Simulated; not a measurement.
**BH (SMILES [BH]) at MP2/3-21G**

What is the vertical electron affinity of BH at MP2/3-21G? 

The calculation is run with an electronic-structure code.

60 further runs of the same task are left out: 60 set aside as unsound or not needed.

**What is known from experiment.**

The sharpest test is rotational. For ¹¹BH in its ground state, X¹Σ⁺ (v=0), the J=1–0 transition lies at 708309.211 MHz with hyperfine structure removed, uncertain by 9 kHz [5]. It was measured by millimetre-wave spectroscopy with fluorescence detection, in a supersonic beam made by photodissociating diborane in argon [5]. The frequency is close to 2B₀, not B₀ itself.

The same work gives ground-state ¹¹B constants: a quadrupole coupling eq₀Q of −6.43 ± 0.05 MHz and a nuclear spin-rotation constant of 0.410 ± 0.005 MHz [5]. Both test a calculation to about 1%.

Constants for the excited A¹Π (v=0) state come from fitting six components to the optical R(0) line [5] and are much coarser. The ¹¹B quadrupole couplings are eq₀Q = 30 ± 6 MHz and eq₂Q = −27 ± 6 MHz [5], good only for a rough comparison, and the sign and size of eq₂Q depend on the convention used to define it. The nuclear spin–electron orbital constants are 108 ± 11 MHz for ¹¹B and 36 ± 5 MHz for ¹H [5].

Reference works give a bond length of 1.232 Å [4] or 1.233 Å [6], and a harmonic frequency ωₑ of 2366.9 cm⁻¹ [4]. The latter compares directly with a computed harmonic frequency, not with an observed fundamental.

The compiled thermochemistry is looser. The standard enthalpy of formation of the gas is given as 443 ± 8 kJ/mol [1]; an older figure is 449.61 kJ/mol at 298 K [2, 3], with 446.4 kJ/mol at 0 K [3]. The older 298 K figure falls within the uncertainty of the first, so these values cannot separate methods that differ by a few kJ/mol.

The compiled bond enthalpy at 298 K is 79 ± 1 kcal/mol [7], and the atomization energy is 79.1 kcal/mol [8]. Both are old and appear low, since later work gives about 82 kcal/mol.

Zero-point motion, absent from a static calculation, lowers the dissociation energy by roughly 3 kcal/mol and the rotational frequency by roughly 2%.

Sources

[1] a printed reference work, on thermochemical and electrochemical data tables
[2] a printed reference work, on thermochemical data of aluminium and boron compounds
[3] a printed reference work, on gas-phase heats of formation of small molecules
[4] a printed reference work, on ab initio calculations of small molecule properties
[5] "Vibrational branching ratios and hyperfine structure of $^{11}$BH and its suitability for laser cooling" (2014, arXiv:1404.6174)
[6] a printed reference work, on bond force constants and lengths of diatomic molecules
[7] a printed reference work, on ionic radii and diatomic bond strengths tables
[8] a printed reference work, on bond energies and atomization of binary compounds

The runs below aren't set against these values.

## 1. The system as given

BH has 2 atoms, charge 0, and is taken as a singlet. As SMILES, `[BH]`. Geometry: the measured bond length.

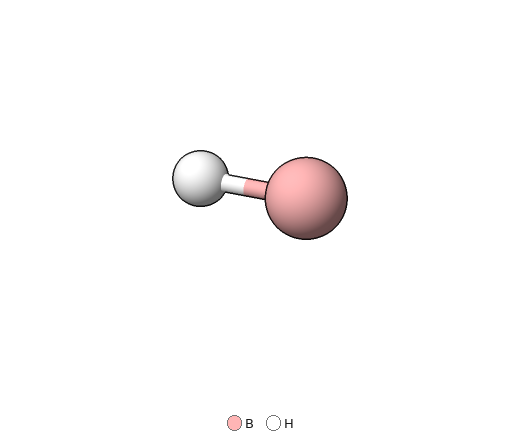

Viewed from a chosen angle; boron pink, hydrogen white.

## 2. A single-point energy at MP2/3-21G

The input, molecule.yaml:

```yaml
crystal:
  periodic: [false, false, false]
  atoms:
    - {symbol: B, position_ang: [0.000000, 0.000000, 0.000000]}
    - {symbol: H, position_ang: [0.000000, 0.000000, 1.232400]}
basis:
  gaussian:
    orbitals: 3-21G.json
accuracy: high
correlation:
  method: mp2
  frozen_orbitals: {B: 1, H: 0}
```

The basis set 3-21G is read from a file made from the Basis Set Exchange's data (not shown).

Run with:

```console
dft run molecule.yaml --threads 1 --pin off --max-ram 2610MiB --events-out events.jsonl --progress --plain --runs-dir runs
```

The program printed:

```text
Warning: RAYON_NUM_THREADS=1 ignored (pool sized by the plan → 1); use --threads N
Functional definition: HF
  name "HF"
  exchange = exact_x
  correlation = 0
210 factors; integrals over basis functions are off by at most 2.8e-9 eV
mean field evaluation 1: about -679.4178 eV, gradient 6.4e0 eV
mean field evaluation 2: about -679.4145 eV, gradient 6.4e0 eV
mean field evaluation 4: about -679.6529 eV, gradient 3.2e-1 eV
mean field evaluation 8: about -679.6533 eV, gradient 5.7e-5 eV
mean field -679.65328960 eV, -24.9767977071 hartree, gradient 1.0e-8 eV, S^2 0.000000; 0 other end points of the search recorded, 0 dependent functions left out; unrestricted orbitals would lower it
mean field evaluation 16: about -679.8085 eV, gradient 1.5e-1 eV
1 core orbitals not correlated: weight in the atoms' cores, before any rotation towards them, 1.000 or more for the frozen orbitals, at most 0.000 for the correlated occupied ones
reference -679.65328960 eV, -24.9767977071 hartree; 2, 2 occupied and 8, 8 virtual orbitals, 210 factors
second order -1.02111478 eV of doubles, -0.00000000 eV of singles
Total energy: -680.67440437 eV, -25.0143229830 hartree
```

Wall time 0.06 s (1 thread of Arm Neoverse V1, shared host).

## 3. The doublet anion, same level

The input, input.yaml:

```yaml
crystal:
  periodic: [false, false, false]
  atoms:
    - symbol: B
      position_ang: [0.000000, 0.000000, 0.000000]
    - symbol: H
      position_ang: [0.000000, 0.000000, 1.232400]
basis:
  gaussian:
    orbitals: 3-21G.json
total_charge: -1
magnetization:
  spin_polarized: true
  initial_magnetization: 1
correlation:
  method: mp2
  frozen_orbitals: {B: 1, H: 0}
accuracy: high
```

The basis set 3-21G is read from a file made from the Basis Set Exchange's data (not shown).

Run with:

```console
dft run input.yaml --threads 1 --pin off --max-ram 2610MiB --events-out events.jsonl --progress --plain --runs-dir runs
```

The program printed (excerpt; [...] marks lines left out):

```text
Warning: RAYON_NUM_THREADS=1 ignored (pool sized by the plan → 1); use --threads N
[... 2 set-up lines as earlier in the session ...]
[...]
210 factors; integrals over basis functions are off by at most 2.8e-9 eV
[...]
mean field -678.38323160 eV, -24.9301239367 hartree, gradient 4.5e-8 eV, S^2 1.108796; 7 other end points of the search recorded, 0 dependent functions left out
1 core orbitals not correlated: weight in the atoms' cores, before any rotation towards them, 1.000 or more for the frozen orbitals, at most 0.000 for the correlated occupied ones
reference -678.38323160 eV, -24.9301239367 hartree; 3, 2 occupied and 7, 8 virtual orbitals, 210 factors
second order -0.87251903 eV of doubles, -0.00000000 eV of singles
Total energy: -679.25575064 eV, -24.9621884198 hartree
```

Run time: 0.1 s. Hardware: 1 thread of Arm Neoverse V1, shared host.

## 4. Summary of results

At MP2/3-21G, 1 core orbital frozen:

| quantity | value |
| --- | --- |
| singlet BH: total energy | -25.01432 Eh |
| singlet BH: correlation energy (1 core orbital frozen) | -37.5 mEh |
| doublet anion: total energy | -24.96219 Eh |
| doublet anion: correlation energy (1 core orbital frozen) | -32.1 mEh |
| doublet anion: ⟨S²⟩ of the reference determinant | 1.109 |
| vertical electron affinity (to the doublet anion) | -1.419 eV |

What this shows: The anion lies 1.42 eV (137 kJ/mol) above the neutral: the electron isn't bound at this level, and such a value depends on the basis. Without diffuse functions anions come out too high. The restricted solution (singlet BH) is unstable to spin breaking: an unrestricted one lies lower. ⟨S²⟩ (doublet anion) is 1.11 where a pure doublet has 0.75: the reference is spin-contaminated.
